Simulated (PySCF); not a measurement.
**CH2F2 (difluoromethane) at PBE/STO-3G**

Aim: the vertical singlet–triplet gap of CH2F2 (difluoromethane) at PBE/STO-3G, from 2 runs. 

Program for the calculation: PySCF 2.14.0.

9 further runs of the same task are left out: 3 that didn't finish, 6 set aside as unsound or not needed.

**What is known from experiment.**

Difluoromethane is a near-prolate asymmetric top, and its rotational constants are A = 1.639, B = 0.354 and C = 0.309 cm⁻¹ [4]. Compiled values of the gas-phase electric dipole moment are 1.97 D [8], 1.978 D [9] and 6.54 × 10⁻³⁰ C m [7]; the last is an older value and, once converted, slightly below the other two.

Three ground-state vibrational wavenumbers come from an older compilation: 1508 cm⁻¹ for the CH₂ deformation ν₂, 1079 cm⁻¹ for the C–F stretch ν₃ and 532 cm⁻¹ for the CF₂ deformation ν₄ [12]. The ν₃ value is unusual, since this fundamental is normally placed near 1110 cm⁻¹.

The standard enthalpy of formation of the gas is given as −452.2 kJ/mol [5] and −452.3 kJ/mol [6]. An older compiled value, −106.3 kcal/mol [2], is less negative by about 7 kJ/mol. The atomization enthalpy of 420.1 kcal/mol [2] probably rests on that older value and would then be slightly too low. A static calculation leaves out the zero-point energy, roughly 20 kcal/mol, and so gives a larger atomization energy than the measured enthalpy.

The first ionisation energy is 12.71 eV [10]. Dissociative photoionization to CHF₂⁺ and a hydrogen atom has a 0 K onset of 13.060 ± 0.015 eV [1]. The C 1s binding energy, from X-ray photoelectron spectroscopy of the gas, is 296.4 ± 0.2 eV [3].

In the vacuum-ultraviolet absorption spectrum, the first band is centred on 9.28 eV, a value quoted from earlier work that compared absorption with fluorescence [11]. The second band, recorded with synchrotron radiation on commercial gas at room temperature, is most intense at 10.285 eV, above its apparent onset; it is assigned to a Rydberg state with n = 3, whereas the first band is described as largely valence in character [11]. In a reanalysed earlier spectrum, a peak at 11.732 eV is assigned, with the help of a calculation, to the 3¹B₁ valence state, which accounts for some of the peaks in the third band but not for its whole range [11]. The most intense band of the spectrum, also from earlier data, is about 2 eV wide with a broad maximum near 15.7 eV; it overlaps the band before it and is held to contain both valence and Rydberg states, so the maximum is not the energy of a single transition [11].

Sources

[1] a printed reference work, on dissociative photoionization thermochemistry of fluorinated ethenes
[2] a printed reference work, on atomization energies and formation heats of organic molecules
[3] a printed reference work, on core-level binding energies of small gas molecules
[4] a printed reference work, on rotational constants, vibrational frequencies and rotation barriers of molecules
[5] a printed reference work, on standard thermodynamic properties of carbon compounds
[6] a printed reference work, on standard thermodynamic properties of chemical substances
[7] a printed reference work, on molecular polarisabilities and hyperpolarisabilities of small molecules
[8] a printed reference work, on gas-phase electric dipole moments of small molecules
[9] a printed reference work, on electric dipole moments of small molecules
[10] a printed reference work, on gas-phase proton affinities and ionisation energies
[11] "The valence and Rydberg states of difluoromethane: A combined experimental vacuum ultraviolet spectrum absorption and theoretical study by ab initio configuration interaction and density functional computations" (2023, arXiv:2307.13354)
[12] a printed reference work, on photoelectron spectra of fluoromethanes and halogenated ethane

The runs below aren't set against these values.

**1. The structure to begin with**

CH2F2 has 5 atoms, charge 0, and is taken as a singlet. SMILES: `FCF`. The coordinates come from a PBE0-D4/def2-TZVP relaxation.

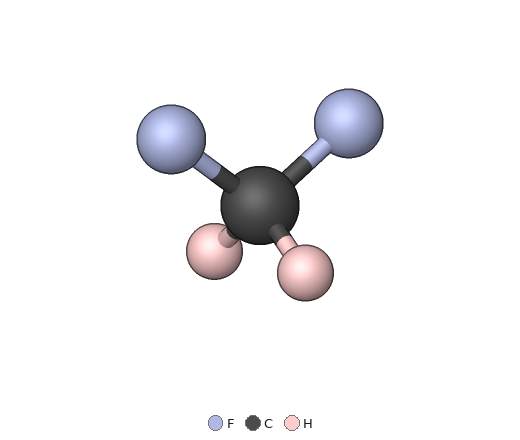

Viewed from a chosen angle; fluorine light blue, carbon dark grey, hydrogen pink.

**2. The energy at PBE/STO-3G**

Contents of input.xyz:

```xyz
5

F     -1.073300     0.191200     0.698300
C      0.010100    -0.016900    -0.082300
F      1.090500    -0.179200     0.713200
H     -0.142700    -0.932900    -0.659500
H      0.165300     0.864200    -0.711100
```

Contents of calc.py:

```python
# FCF
from pyscf import gto, dft

mol = gto.Mole()
mol.atom = 'input.xyz'
mol.verbose = 3
mol.max_memory = 1860
mol.spin = 0
mol.basis = 'sto-3g'
mol.build()

mf = dft.RKS(mol, xc='pbe')
mf.grids.level = 5
mf.conv_tol = 1e-10
mf.kernel()
if not mf.converged:
    mf = mf.newton().run(mf.mo_coeff, mf.mo_occ)

energy = mf.e_tot
print('Final energy', energy)
```

On the command line:

```console
$ OMP_NUM_THREADS=1 python calc.py
```

What it wrote:

```text
converged SCF energy = -235.336899536945
Final energy -235.33689953694503
```

It took 2.3 s on 1 thread of Arm Neoverse V1, shared host; peak memory 0.19 GiB.

**3. The triplet**

Contents of calc.py:

```python
from pyscf import gto, dft

mol = gto.M(
    atom='''
F     -2.028243     0.361316     1.319596
C      0.019086    -0.031936    -0.155524
F      2.060746    -0.338639     1.347753
H     -0.269664    -1.762926    -1.246274
H      0.312372     1.633101    -1.343784
''',
    verbose=3,
    spin=2,
    unit='bohr',
    max_memory=1860,
    basis='sto-3g',
    charge=0,
)

mf = dft.UKS(mol, xc='pbe')
mf.grids.level = 5
mf.conv_tol = 1e-10
mf.kernel()
if not mf.converged:
    mf = mf.newton().run(mf.mo_coeff, mf.mo_occ)

energy = mf.e_tot
print('E = %.10f Eh' % energy)
```

On the command line:

```console
$ OMP_NUM_THREADS=1 python calc.py
```

What it wrote:

```text
WARN: HOMO 0.194546611611806 >= LUMO -0.29916306700339

WARN: HOMO 0.330701838403474 >= LUMO -0.0377360829858942

WARN: HOMO 0.31888112316065 >= LUMO -0.103470564050864

WARN: HOMO 0.313628345836841 >= LUMO -0.101565131416269

WARN: HOMO 0.314202009735828 >= LUMO -0.102789569591329

WARN: HOMO 0.31631486007089 >= LUMO -0.102025637405974

WARN: HOMO 0.315656574196331 >= LUMO -0.102444535851692

WARN: HOMO 0.315713719976045 >= LUMO -0.102430362777376

WARN: HOMO 0.315715573829587 >= LUMO -0.102442173402708

WARN: HOMO 0.31571613665319 >= LUMO -0.102441288907987

WARN: HOMO 0.315715944001716 >= LUMO -0.102441555983916

WARN: HOMO 0.315715974742657 >= LUMO -0.10244117898407

WARN: HOMO 0.315716002239367 >= LUMO -0.102441263572097

WARN: HOMO 0.315715992066855 >= LUMO -0.10244124098775

converged SCF energy = -234.931315055587  <S^2> = 2.0006056  2S+1 = 3.0004037
E = -234.9313150556 Eh
```

Run time: 5.4 s. Hardware: 1 thread of Arm Neoverse V1, shared host; peak memory 0.2 GiB.

**4. Outcome**

Level: PBE/STO-3G.

| quantity | value |
| --- | --- |
| singlet: total energy | -235.33690 Eh |
| singlet: dipole moment | 0.78 D |
| singlet: HOMO energy | -2.99 eV |
| singlet: LUMO energy | 7.80 eV |
| singlet: HOMO–LUMO gap | 10.80 eV |
| triplet: total energy | -234.93132 Eh |
| triplet: dipole moment | 0.07 D |
| triplet: ⟨S²⟩ | 2.001 |
| vertical energy of the triplet above the singlet | 11.037 eV |

At this shape the triplet lies 11.04 eV (255 kcal/mol) above the singlet. In a minimal basis such a difference can be off by several eV, whatever the method. Mulliken charges (singlet) run from -0.09 on F1 to +0.07 on H4.
